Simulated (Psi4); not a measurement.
# One shape, several levels: doublet HBr+

We compute a comparison of 5 runs (UHF/STO-3G, UHF/3-21G, UB3LYP/6-31G*, UHSE06/cc-pVTZ, UMP3/cc-pVTZ) of doublet HBr+. 

The results are computed with Psi4 1.11.

**Experimental background.**

Compiled equilibrium bond lengths of gaseous HBr are 0.1414 nm from spectroscopy [12] and 1.4145 Å from microwave spectroscopy [14]; a bond length of 1.41 Å is also tabulated [13]. Rotational constants were obtained from infrared line positions of the gas in an absorption cell, with a grating spectrometer that fully separated the lines of the two bromine isotopes [8]. For H⁷⁹Br, B₀ is 8.3516 ± 0.0001 cm⁻¹ and B₁ is 8.1190 ± 0.0001 cm⁻¹; for H⁸¹Br they are 8.3490 ± 0.0002 and 8.1165 ± 0.0002 cm⁻¹ [8]. The derived equilibrium constant of H⁷⁹Br, Bₑ = 8.4678 ± 0.0001 cm⁻¹ [8], is the one that corresponds to a calculated minimum-energy geometry. A compiled B of 8.46 cm⁻¹ [7] lies close to this equilibrium constant and well above B₀. The same infrared study places the fundamental of H⁷⁹Br at 2558.939 ± 0.001 cm⁻¹, and the first overtone at 5027.378 cm⁻¹ for H⁷⁹Br and 5026.636 cm⁻¹ for H⁸¹Br [8]. It also quotes a third overtone of H⁷⁹Br at 9694.495 cm⁻¹ from earlier photographic work [8]. Anharmonic analysis of the band centres gives a harmonic frequency ωₑ of 2649.855 cm⁻¹ for H⁷⁹Br [8]. Anharmonicity thus lowers the fundamental by about 91 cm⁻¹, and a harmonic calculation belongs beside ωₑ. Of the compiled stretching frequencies, 2558 cm⁻¹ for the vapour [18] matches the fundamental and 2650 cm⁻¹ [12] the harmonic value.

The compiled dissociation energies are 87.5 kcal/mol at 298 K [1], 87 kcal/mol [3] and 362 kJ/mol [2], which agree to within about 4 kJ/mol. A static well depth computed without spin-orbit coupling lies higher than the dissociation energy at absolute zero for two reasons: the zero-point energy of the molecule takes away about 16 kJ/mol, and the spin-orbit stabilisation of the free bromine atom about 15 kJ/mol more. At 298 K, thermal enthalpy restores about 4 kJ/mol. The enthalpy of formation of the gas from the elements is compiled as −36.2 kJ/mol [4, 5] and as −8.66 kcal/mol [6], the same value in different units; at 298 K the reference state of bromine is the liquid, so a calculation that starts from gaseous Br₂ must also include its vaporisation. The permanent dipole moment is compiled as 2.74 × 10⁻³⁰ C m [9], 0.82 D [10] and 0.827 D [11], which agree to about one per cent. Mean polarisability volumes are 3.49 Å³ from molar refraction [16], 3.58 × 10⁻²⁴ cm³ in an older compilation [15] and 3.61 × 10⁻²⁴ cm³ [17]; 1 Å³ equals 10⁻²⁴ cm³, so these values span 0.12 Å³. For the deuterated molecule DBr, the magnitude of the ⁷⁹Br nuclear quadrupole coupling is compiled as 533 MHz [19]. Comparison with a computed electric field gradient also requires the quadrupole moment of the ⁷⁹Br nucleus.

Sources

[1] a printed reference work, on bond dissociation energies of gaseous molecules
[2] a printed reference work, on chemical bonds, bond energies and intermolecular forces
[3] a printed reference work, on electronegativity, bond polarity and oxidation numbers
[4] a printed reference work, on thermochemical and physical properties of inorganic compounds
[5] a printed reference work, on standard thermodynamic data of elements and compounds
[6] a printed reference work, on heats and free energies of formation of compounds
[7] a printed reference work, on rotational energy levels and spectroscopy of linear molecules
[8] "Infrared Spectrum of Hydrobromic Aid" (1960, doi:10.6028/jres.064A.039)
[9] a printed reference work, on preparation and properties of halogens and hydrogen halides
[10] a printed reference work, on bond lengths and dipole moments of small molecules
[11] a printed reference work, on permittivity and dipole moments of gases
[12] a printed reference work, on molecular spectroscopy data for small molecules
[13] a printed reference work, on bond energies and bond lengths of simple molecules
[14] a printed reference work, on bond lengths and angles of gas-phase inorganic molecules
[15] a printed reference work, on heats of formation and intermolecular forces of molecules
[16] a printed reference work, on dipole moments and polarizabilities of small molecules
[17] a printed reference work, on molecular dipole moments, polarizabilities and electron affinities
[18] a printed reference work, on XH stretching frequencies of simple hydrides
[19] a printed reference work, on nuclear quadrupole coupling in diatomic halides

This is context; the session makes no direct comparison.

### 1 Starting point

HBr+ has 2 atoms, charge +1, and is taken as a doublet. SMILES of the parent species: `Br`. Geometry: relaxed at PBE0-D4/def2-TZVP. That shape belongs to the parent species and isn't relaxed for this state.

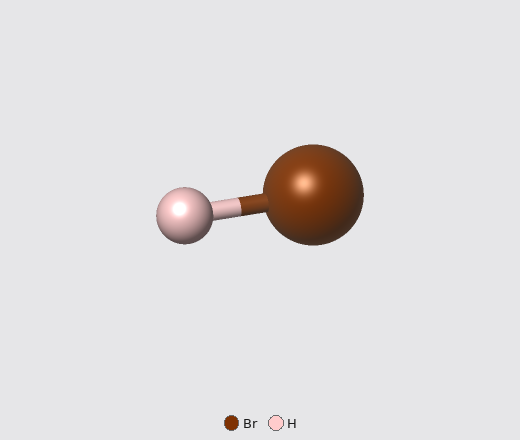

The structure, seen from a chosen angle (bromine brown, hydrogen pink).

### 2 A single-point energy at UHF/STO-3G (run 1)

run.py reads:

```python
import psi4

psi4.set_memory('2200 MB')
psi4.set_num_threads(1)
psi4.set_output_file('brh.out', False)

mol = psi4.geometry("""
1 2
Br    -0.603220     0.217960    -0.305050
H      0.603220    -0.217960     0.305050
symmetry c1
no_reorient
no_com
""")

psi4.set_options({
    'basis': 'STO-3G',
    'reference': 'uhf',
    'puream': True,
    'e_convergence': 1e-09,
    'd_convergence': 1e-08,
    'scf_type': 'pk',
    'maxiter': 100,
})

energy_value, wavefunction = psi4.energy("scf", molecule=mol, return_wfn=True)
psi4.oeprop(wavefunction, "LOWDIN_CHARGES", "MULLIKEN_CHARGES", "QUADRUPOLE", title="SCF")
print('E =', round(energy_value, 9))
```

Started as:

```
$ python run.py
```

brh.out:

```text
[...]
  Running in c1 symmetry.
[...]
  Nuclear repulsion =   13.038750007487819
[...]
  Multiplicity = 2
[...]
  Nalpha       = 18
  Nbeta        = 17
[...]
    Number of basis functions: 19
[...]
   @UHF iter   1: -2544.88582393542720   -1.06941e+00   8.09351e-03 ADIIS/DIIS
[...]
   @UHF iter   8: -2544.90521167073302   -1.36424e-12   3.79942e-09 DIIS
[...]
   @S^2 Observed:                7.528497883E-01
[...]
    Orbital Energies [Eh]
    ---------------------
    Alpha Occupied:
       1A   -485.064042     2A    -63.779874     3A    -58.333466
       4A    -58.329072     5A    -58.326759     6A     -9.706318
       7A     -7.461080     8A     -7.449900     9A     -7.436151
      10A     -2.817041    11A     -2.816220    12A     -2.803780
      13A     -2.799568    14A     -2.796778    15A     -1.340956
      16A     -0.891275    17A     -0.826971    18A     -0.763631
    Alpha Virtual:
      19A      0.007637
    Beta Occupied:
[...]
  @UHF Final Energy: -2544.90521167073302
   => Energetics <=
    Nuclear Repulsion Energy =             13.0387500074878186
    One-Electron Energy =               -3569.4803460392017769
    Two-Electron Energy =                1011.5363843609808328
    Total Energy =                      -2544.9052116707330242
  UHF NO Occupations:
  HONO-2 :   16  A 2.0000000
  HONO-1 :   17  A 1.9985741
[...]
 Multipole Moments:
 ------------------------------------------------------------------------------------
     Multipole            Electronic (a.u.)      Nuclear  (a.u.)        Total (a.u.)
 ------------------------------------------------------------------------------------
 L = 1.  Multiply by 2.5417464519 to convert [e a0] to [Debye]
 Dipole X            :         38.3854310          -38.7573002           -0.3718692
 Dipole Y            :        -13.8697134           14.0040800            0.1343666
 Dipole Z            :         19.4116172          -19.5996725           -0.1880553
 Magnitude           :                                                    0.4378423
 L = 2.  Multiply by 1.3450342976 to convert [e a0^2] to [Debye ang]
 Quadrupole XX       :        -56.8767256           46.7790825          -10.0976431
 Quadrupole XY       :         16.9099521          -16.9025709            0.0073812
[...]
  Mulliken Charges: (a.u.)
   Center  Symbol    Alpha    Beta     Spin     Total
       1    BR    17.63803 16.57497  1.06307  0.78700
       2     H     0.36197  0.42503 -0.06307  0.21300
   Total alpha = 18.00000, Total beta = 17.00000, Total charge =  1.00000
  Lowdin Charges: (a.u.)
   Center  Symbol    Alpha    Beta     Spin     Total
       1    BR    17.60184 16.55061  1.05124  0.84755
       2     H     0.39816  0.44939 -0.05124  0.15245
  Total alpha = 18.00000, Total beta = 17.00000, Total charge =  1.00000
```

On the terminal:

```text
E = -2544.905211671
```

It took 2.2 s on 1 thread of Intel Xeon at 2.70GHz, shared host; peak memory 0.19 GiB.

### 3 Energy and forces at UHF/3-21G (run 2)

brh.inp reads:

```
memory 2200 MB

molecule {
  1 2
  Br    -0.603220     0.217960    -0.305050
  H      0.603220    -0.217960     0.305050
  symmetry c1
}

set basis 3-21G
set reference uhf
set puream true
set e_convergence 1e-09
set d_convergence 1e-08
set scf_type pk
set maxiter 100

result, w = gradient("scf", return_wfn=True)
```

Started as:

```
$ psi4 -i brh.inp -o brh.out -n 1
```

brh.out:

```text
[...]
  Running in c1 symmetry.
[...]
  Nuclear repulsion =   13.038750007487819
[...]
  Multiplicity = 2
[...]
  Nalpha       = 18
  Nbeta        = 17
[...]
    Number of basis functions: 24
[...]
   @UHF iter   1: -2560.19773462191552   -1.21393e+00   1.03961e-02 ADIIS/DIIS
[...]
   @UHF iter  10: -2560.22320872690261    4.54747e-13   5.24065e-09 DIIS
[...]
   @S^2 Observed:                7.530192674E-01
[...]
    Orbital Energies [Eh]
    ---------------------
    Alpha Occupied:
       1A   -487.194699     2A    -65.200981     3A    -58.394048
       4A    -58.387807     5A    -58.385808     6A    -10.196900
       7A     -7.784655     8A     -7.771284     9A     -7.759663
      10A     -3.508005    11A     -3.506928    12A     -3.494976
      13A     -3.489005    14A     -3.486763    15A     -1.430592
      16A     -0.914720    17A     -0.845818    18A     -0.787370
    Alpha Virtual:
      19A     -0.145598    20A      0.463354    21A      0.480466
      22A      0.504486    23A      0.505598    24A      0.816000
[...]
  @UHF Final Energy: -2560.22320872690261
   => Energetics <=
    Nuclear Repulsion Energy =             13.0387500074878186
    One-Electron Energy =               -3582.5581753153692262
    Two-Electron Energy =                1009.2962165809786939
    Total Energy =                      -2560.2232087269026124
  UHF NO Occupations:
  HONO-2 :   16  A 1.9999579
  HONO-1 :   17  A 1.9985598
[...]
 Multipole Moments:
 ------------------------------------------------------------------------------------
     Multipole            Electronic (a.u.)      Nuclear  (a.u.)        Total (a.u.)
 ------------------------------------------------------------------------------------
 L = 1.  Multiply by 2.5417464519 to convert [e a0] to [Debye]
 Dipole X            :          0.0000000            0.0000000            0.0000000
 Dipole Y            :          0.0000000           -0.0000000            0.0000000
 Dipole Z            :         -0.6494585            1.4657917            0.8163332
 Magnitude           :                                                    0.8163332
[...]
  -Total Gradient:
     Atom            X                  Y                   Z
    ------   -----------------  -----------------  -----------------
       1       -0.000000000000     0.000000000000     0.016577712322
       2        0.000000000000    -0.000000000000    -0.016577712320
[...]
```

Run time: 2.2 s. Hardware: 1 thread of Intel Xeon at 2.70GHz, shared host; peak memory 0.19 GiB.

### 4 A single-point energy at UB3LYP/6-31G(d) (Cartesian functions) (run 3)

run.py reads:

```python
import psi4

psi4.set_memory(2200000000)
psi4.set_num_threads(1)
psi4.core.set_output_file('psi4.out', False)

mol = psi4.geometry("""
1 2
Br
H 1 1.420474
units angstrom
symmetry c1
""")

psi4.set_options({
    'basis': '6-31G*',
    'reference': 'uks',
    'puream': False,
    'e_convergence': 1e-09,
    'd_convergence': 1e-08,
    'scf_type': 'pk',
    'dft_radial_points': 99,
    'dft_spherical_points': 590,
    'maxiter': 100,
})

e_tot, wfn = psi4.energy("B3LYP", return_wfn=True)
psi4.oeprop(wfn, "QUADRUPOLE", "LOWDIN_CHARGES", "WIBERG_LOWDIN_INDICES")
print('E =', round(e_tot, 9))
```

Started as:

```
$ python run.py
```

psi4.out:

```text
[...]
  Running in c1 symmetry.
[...]
  Nuclear repulsion =   13.038747892217669
[...]
  Multiplicity = 2
[...]
  Nalpha       = 18
  Nbeta        = 17
[...]
    Number of basis functions: 37
[...]
   @UKS iter   1: -2573.81571945498627   -8.61906e-01   4.11413e-02 ADIIS/DIIS
[...]
   @UKS iter  10: -2574.04895318559784   -1.36424e-12   2.91108e-09 DIIS
[...]
   @S^2 Observed:                7.520004926E-01
[...]
    Orbital Energies [Eh]
    ---------------------
    Alpha Occupied:
       1A   -483.272763     2A    -62.929109     3A    -56.752825
       4A    -56.748287     5A    -56.744370     6A     -9.116978
       7A     -6.950242     8A     -6.940180     9A     -6.925814
      10A     -3.044181    11A     -3.042955    12A     -3.031751
      13A     -3.024958    14A     -3.023086    15A     -1.180189
      16A     -0.790008    17A     -0.703171    18A     -0.651264
    Alpha Virtual:
      19A     -0.303630    20A     -0.087128    21A      0.014808
      22A      0.025375    23A      0.047292    24A      0.182352
      25A      0.214788    26A      0.215207    27A      0.220153
[...]
  @UKS Final Energy: -2574.04895318559784
   => Energetics <=
    Nuclear Repulsion Energy =             13.0387478922176694
    One-Electron Energy =               -3593.7626576528396072
    Two-Electron Energy =                1080.0978569860892549
    DFT Exchange-Correlation Energy =     -73.4229004110652994
    Empirical Dispersion Energy =           0.0000000000000000
    VV10 Nonlocal Energy =                  0.0000000000000000
    Total Energy =                      -2574.0489531855978385
[...]
 Multipole Moments:
 ------------------------------------------------------------------------------------
     Multipole            Electronic (a.u.)      Nuclear  (a.u.)        Total (a.u.)
 ------------------------------------------------------------------------------------
 L = 1.  Multiply by 2.5417464519 to convert [e a0] to [Debye]
 Dipole X            :         -0.0000000            0.0000000           -0.0000000
 Dipole Y            :         -0.0000000            0.0000000           -0.0000000
 Dipole Z            :         -0.8330083            1.4657920            0.6327837
 Magnitude           :                                                    0.6327837
 L = 2.  Multiply by 1.3450342976 to convert [e a0^2] to [Debye ang]
 Quadrupole XX       :        -12.5866113            0.0000000          -12.5866113
 Quadrupole XY       :         -0.1231600            0.0000000           -0.1231600
[...]
```

On the terminal:

```text
E = -2574.048953186
```

Run time: 5.4 s. Hardware: 1 thread of Intel Xeon at 2.70GHz, shared host; peak memory 0.31 GiB.

Run 4 isn't shown in full; the table further down has it.

### 5 A single-point energy at UMP3/cc-pVTZ (run 5)

brh.in reads:

```
memory 2200 mb

molecule system {
  1 2
  Br    -1.13992059     0.41188471    -0.57646095
  H      1.13992059    -0.41188471     0.57646095
  units au
  symmetry c1
  no_reorient
  no_com
}

set globals {
  basis cc-pVTZ
  reference uhf
  puream true
  e_convergence 1e-09
  d_convergence 1e-08
  scf_type pk
  num_frozen_docc 9
  maxiter 100
  mp_type conv
}

e_tot, wfn = energy("mp3", return_wfn=True)
```

Started as:

```
$ psi4 brh.in brh.out -n 1
```

brh.out:

```text
[...]
  Running in c1 symmetry.
[...]
  Nuclear repulsion =   13.038750043586015
[...]
  Multiplicity = 2
[...]
  Nalpha       = 18
  Nbeta        = 17
[...]
    Number of basis functions: 57
[...]
   @UHF iter   1: -2572.54354090858033   -1.29790e+00   1.41061e-02 ADIIS/DIIS
[...]
   @UHF iter  12: -2572.65611477336779   -3.18323e-12   4.93316e-09 DIIS
[...]
   @S^2 Observed:                7.601490197E-01
[...]
    Orbital Energies [Eh]
    ---------------------
    Alpha Occupied:
       1A   -490.433248     2A    -65.570254     3A    -58.930523
       4A    -58.923894     5A    -58.922536     6A    -10.245839
       7A     -7.867548     8A     -7.849524     9A     -7.842337
      10A     -3.603084    11A     -3.601057    12A     -3.592360
      13A     -3.583289    14A     -3.582571    15A     -1.429061
      16A     -0.922129    17A     -0.857081    18A     -0.785985
    Alpha Virtual:
      19A     -0.157542    20A      0.029675    21A      0.097857
      22A      0.119246    23A      0.123368    24A      0.139796
      25A      0.173589    26A      0.186831    27A      0.189341
[...]
  @UHF Final Energy: -2572.65611477336779
   => Energetics <=
    Nuclear Repulsion Energy =             13.0387500435860151
    One-Electron Energy =               -3595.4038573836669457
    Two-Electron Energy =                1009.7089925667131638
    Total Energy =                      -2572.6561147733677899
  UHF NO Occupations:
  HONO-2 :   16  A 1.9994114
  HONO-1 :   17  A 1.9958823
[...]
 Multipole Moments:
 ------------------------------------------------------------------------------------
     Multipole            Electronic (a.u.)      Nuclear  (a.u.)        Total (a.u.)
 ------------------------------------------------------------------------------------
 L = 1.  Multiply by 2.5417464519 to convert [e a0] to [Debye]
 Dipole X            :         38.1765215          -38.7573001           -0.5807786
 Dipole Y            :        -13.7942288           14.0040801            0.2098513
 Dipole Z            :         19.3059710          -19.5996723           -0.2937013
 Magnitude           :                                                    0.6838141
[...]
	SCS-MP2 Total Energy (a.u.)        : -2572.84892623908218
	SOS-MP2 Total Energy (a.u.)        : -2572.84544778190502
[...]
	SOS-PI-MP2 Total Energy (a.u.)     : -2572.86001185948453
[...]
	MP2 Total Energy (a.u.)            : -2572.85588315343784
[...]
	SCS-MP3 Total Energy (a.u.)        : -2572.85267416688976
[...]
	MP3 Total Energy (a.u.)            : -2572.87087486466862
[...]
```

Run time: 35 s. Hardware: 1 thread of Intel Xeon at 2.70GHz, shared host; peak memory 1 GiB.

### 6 Overview of the runs

```
run                                level      task  Cartesian functions   energy (Eh)  HOMO energy (eV)  LUMO energy (eV)   ⟨S²⟩  wall time
  1                           UHF/STO-3G    energy                   no  -2544.905212            -19.84             -8.51  0.753      2.2 s
  2                            UHF/3-21G  gradient                   no  -2560.223209            -20.54             -9.91  0.753      2.2 s
  3  UB3LYP/6-31G* (Cartesian functions)    energy                  yes  -2574.048953            -17.29            -15.19  0.752      5.4 s
  4                       UHSE06/cc-pVTZ  gradient                   no  -2574.055925            -17.21            -15.12  0.753       99 s
  5                         UMP3/cc-pVTZ    energy                   no  -2572.870875            -20.77             -9.68  0.760       35 s
```

### 7 Outcome

| quantity | value |
| --- | --- |
| run 5: total energy | -2572.87087 Eh |
| run 5: HOMO energy (Hartree–Fock orbitals) (highest over α and β) | -20.77 eV |
| run 5: LUMO energy (Hartree–Fock orbitals) (lowest over α and β) | -9.68 eV |
| run 5: correlation energy (9 core orbitals frozen) | -214.8 mEh |
| run 5: ⟨S²⟩ of the reference determinant | 0.760 |

**Reading.** Totals of different functionals can't be ranked against each other. In run 1 the basis is minimal, so the values are rough. All runs together took 2.4 min, the longest 99 s.
